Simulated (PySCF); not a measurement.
# One shape, several levels: Br2 (SMILES BrBr)

We compute a comparison of 6 runs (HF/STO-3G, HF/def2-SVP, SVWN5/cc-pVDZ, TPSSh/def2-SVP, B3LYP/6-31G*, MP2/pcseg-2) of Br2. 

Program for the calculation: PySCF 2.14.0.

**What is known from experiment.**

Measured properties of the free Br₂ molecule

All values concern gaseous Br₂, and all except those from [15] are compiled in reference works. The equilibrium bond length of the ground state, from molecular spectroscopy, is 228.10 pm [2]. The rotational constants are Bₑ = 0.082107 cm⁻¹ and B₀ = 0.081948 cm⁻¹ [6]. For ⁷⁹Br₂ the harmonic wavenumber ωₑ is 325.321 cm⁻¹ from molecular spectroscopy [2] and 325.26 ± 0.1 cm⁻¹ from resonance Raman scattering of the gas [7]. Another compiled harmonic value is 323.2 cm⁻¹ [8]. The isotopologue matters at this level, since ωₑ of ⁷⁹Br⁸¹Br lies about 2 cm⁻¹ below that of ⁷⁹Br₂.

The spectroscopic dissociation energy D₀ is 1.9707 eV [2]. Spin-orbit coupling stabilises the separated atoms more than the molecule and lowers this energy by roughly 0.3 eV, which is decisive for a calculation that omits it; zero-point motion takes off a further 0.02 eV. At 298 K the bond dissociation energy is given as 46.1 kcal/mol [1] and 193 kJ/mol [3], which agree after conversion.

The formation enthalpy of the gas is 30.91 kJ/mol at 298 K, relative to liquid bromine [4], and 10.922 ± 0.03 kcal/mol at 0 K [5], where the stable element is solid. Both therefore include the cohesion of a condensed phase.

The first ionisation potential is 10.52 eV [12], and the average dipole polarizability is 7.02 × 10⁻²⁴ cm³ [11].

Two Rydberg states were reached from the ground state by (2+1) REMPI in a supersonic jet in helium, at a rotational temperature of about 25 K. The v = 1 level of [²Π₁/₂]c 5d; 0g⁺ was excited at a two-photon energy of about 81405 cm⁻¹ [15]. For the v = 2 level of [²Π₃/₂]c 6d; 0g⁺ the one-photon energy was 40666.5 cm⁻¹ [15], and the transition takes two such photons. These are energies of single vibronic levels, not vertical excitation energies.

Two other bond lengths are 2.284 Å [10] and an average length of 2.286 Å [9]; the equilibrium length above is the one to compare with a calculated energy minimum.

The electron affinity is less certain. It is given as 2.6 eV [14] and 2.53 eV [13], the latter an older value that later measurements place slightly lower.

An absorption maximum of 483 nm is given for ⁷⁹Br₂ [7]. It belongs to the ³Π(0u⁺) component and is not the maximum of the visible band as a whole, which lies near 415 nm.

Sources

[1] a printed reference work, on bond dissociation energies of gaseous molecules
[2] a printed reference work, on vibration-rotation spectra and constants of diatomic molecules
[3] a printed reference work, on chemical bond energies of small molecules
[4] a printed reference work, on standard thermodynamic data and third law
[5] a printed reference work, on enthalpies of formation of small gas molecules
[6] a printed reference work, on rotational constants and moments of inertia of molecules
[7] a printed reference work, on resonance Raman spectroscopy of diatomic species
[8] a printed reference work, on vibrational spectra and constants of diatomic molecules
[9] a printed reference work, on bond lengths and bond energies of small molecules
[10] a printed reference work, on preparation and properties of halogen fluorides
[11] a printed reference work, on average electric dipole polarizabilities of molecules
[12] a printed reference work, on ionic radii, ionisation potentials and electron affinities
[13] a printed reference work, on electron affinities and ionization energies of molecules
[14] a printed reference work, on molecular dipole moments, polarizabilities and electron affinities
[15] "Predissociation Dynamics of Br2 in the [2Π1/2]c5d; 0g+ and [2Π3/2]c6d; 0g+ Rydberg States by Velocity Map Imaging Study" (2022, doi:10.1021/acsomega.2c02921)

The runs below aren't set against these values.

## Step 1: Starting point

Br2 has 2 atoms, charge 0, and is taken as a singlet. As SMILES, `BrBr`. Geometry: relaxed at PBE0-D4/def2-TZVP.

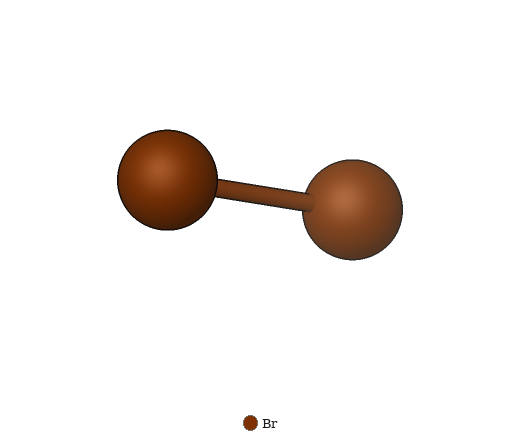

Viewed from a chosen angle; bromine brown.

## Step 2: Energy and gradient at HF/STO-3G (run 1)

File calc.py:

```python
from pyscf import gto, scf

mol = gto.M(
    atom=[
    ('Br', (0.972980, -0.325390, 0.498520)),
    ('Br', (-0.972980, 0.325390, -0.498520)),
],
    max_memory=1860,
    basis='sto-3g',
    charge=0,
    verbose=4,
    spin=0,
)

hf = scf.RHF(mol)
hf.conv_tol = 1e-10
hf.kernel()
if not hf.converged:
    hf = hf.newton().run(hf.mo_coeff, hf.mo_occ)

e_tot = hf.e_tot
print('E(%s) = %.9f' % ('HF', e_tot))
grad = hf.nuc_grad_method().kernel()
hf.analyze()
```

Command:

```bash
$ OMP_NUM_THREADS=1 python calc.py
```

Log:

```text
PySCF version 2.14.0

[... 58 lines left out ...]
Nuclear Repulsion Energy =             284.153756979729110
[... 9 lines left out ...]
MO #4   energy= -63.2415849116302  occ= 2
[... 7 lines left out ...]
MO #12  energy= -9.18781023392187  occ= 2
[... 7 lines left out ...]
MO #20  energy= -2.29805292749743  occ= 2
[... 7 lines left out ...]
MO #28  energy= -2.27731246273708  occ= 2
[... 7 lines left out ...]
MO #36  energy= 0.165406643880503  occ= 0
[... 41 lines left out ...]
Dipole moment(X, Y, Z, Debye): -0.00000,  0.00000, -0.00000
```

Run time: 3 s. Hardware: 1 thread of Intel Xeon at 2.50GHz (Skylake/Cascade Lake), shared host; peak memory 0.12 GiB.

## Step 3: Energy and gradient at HF/def2-SVP (run 2)

File input.xyz:

```xyz
2

Br     0.972980    -0.325390     0.498520
Br    -0.972980     0.325390    -0.498520
```

File run.py:

```python
import pyscf.grad
from pyscf import gto, scf

molecule = gto.M(
    atom='input.xyz',
    max_memory=1860,
    verbose=3,
    spin=0,
    charge=0,
    basis='def2-svp',
)

mf = scf.RHF(molecule)
mf.conv_tol = 1e-10
mf.kernel()
if not mf.converged:
    mf = mf.newton().run(mf.mo_coeff, mf.mo_occ)

e_tot = mf.e_tot
print('Final energy', e_tot)
grad = mf.Gradients().kernel()
mf.analyze()
```

Command:

```bash
$ OMP_NUM_THREADS=1 python run.py
```

Log:

```text
converged SCF energy = -5144.18489279918
[... 15 lines left out ...]
MO #9   energy= -58.5578885183564  occ= 2
[... 10 lines left out ...]
MO #20  energy= -3.23971779628697  occ= 2
[... 10 lines left out ...]
MO #31  energy= -0.534412893687842 occ= 2
[... 10 lines left out ...]
MO #42  energy= 0.674388030037483  occ= 0
[... 10 lines left out ...]
MO #53  energy= 1.01503945548326   occ= 0
[... 10 lines left out ...]
MO #64  energy= 4.25859658771394   occ= 0
[... 3 lines left out ...]
Dipole moment(X, Y, Z, Debye):  0.00000, -0.00000,  0.00000
```

Run time: 9 s. Hardware: 1 thread of Intel Xeon at 2.50GHz (Skylake/Cascade Lake), shared host; peak memory 0.14 GiB.

Runs 3 to 5 aren't shown in full; the table further down has their settings and results.

## Step 4: Energy and forces at MP2/pcseg-2 (run 6)

File input.py:

```python
from pyscf import gto, scf, mp

molecule = gto.M(
    atom=[
    ('Br', (0.972980, -0.325390, 0.498520)),
    ('Br', (-0.972980, 0.325390, -0.498520)),
],
    max_memory=1860,
    basis='pcseg-2',
    spin=0,
    verbose=3,
)

hf = scf.RHF(molecule)
hf.conv_tol = 1e-10
hf.kernel()
if not hf.converged:
    hf = hf.newton().run(hf.mo_coeff, hf.mo_occ)

pt = mp.MP2(hf, frozen=18).run()
e_tot = pt.e_tot
print('Final energy', e_tot)
grad = pt.nuc_grad_method().kernel()
dip = hf.dip_moment()
pop, q = hf.mulliken_pop()
```

Command:

```bash
$ OMP_NUM_THREADS=1 python input.py
```

Log:

```text
converged SCF energy = -5144.85942430389
[... 2 lines left out ...]
Final energy -5145.300304365522
[... 5 lines left out ...]
Dipole moment(X, Y, Z, Debye):  0.00000, -0.00000,  0.00000
[... 89 lines left out ...]
charge of    1Br =     -0.00000
```

It took 89 s on 1 thread of Intel Xeon at 2.50GHz (Skylake/Cascade Lake), shared host; peak memory 0.94 GiB.

## Step 5: Overview of the runs

```tsv
run	level	integration grid	Cartesian functions	energy (Eh)	dipole moment (D) of the reference	HOMO energy (eV)	LUMO energy (eV)	wall time
1	HF/STO-3G	–	no	-5089.327856	0.00	-8.44	4.50	3 s
2	HF/def2-SVP	–	no	-5144.184893	0.00	-11.01	0.29	9 s
3	SVWN5/cc-pVDZ	5	no	-5141.148683	0.00	-6.79	-4.62	22 s
4	TPSSh/def2-SVP	5	no	-5147.509638	0.00	-7.35	-3.98	20 s
5	B3LYP/6-31G* (Cartesian functions)	5	yes	-5147.754161	0.00	-7.81	-3.83	26 s
6	MP2/pcseg-2	–	no	-5145.300304	0.00	-11.02	0.16	89 s
```

## Step 6: Outcome

| quantity | value |
| --- | --- |
| run 6: total energy | -5145.30030 Eh |
| run 6: dipole moment (Hartree–Fock density) | 0.00 D |
| run 6: HOMO energy (Hartree–Fock orbitals) | -11.02 eV |
| run 6: LUMO energy (Hartree–Fock orbitals) | 0.16 eV |
| run 6: HOMO–LUMO gap (Hartree–Fock orbitals) | 11.18 eV |
| run 6: correlation energy (18 core orbitals frozen) | -440.9 mEh |
| run 6: largest force on an atom | 0.026 eV/Å |

**Reading.** Over runs 1, 2, 3, 4, 5 the HOMO–LUMO gap runs from 2.18 eV (SVWN5/cc-pVDZ) to 12.94 eV (HF/STO-3G). The two ends differ in method and basis. Totals of different functionals can't be ranked against each other. In run 1 the basis is minimal, so the values are rough. All runs together took 2.8 min, the longest 89 s.
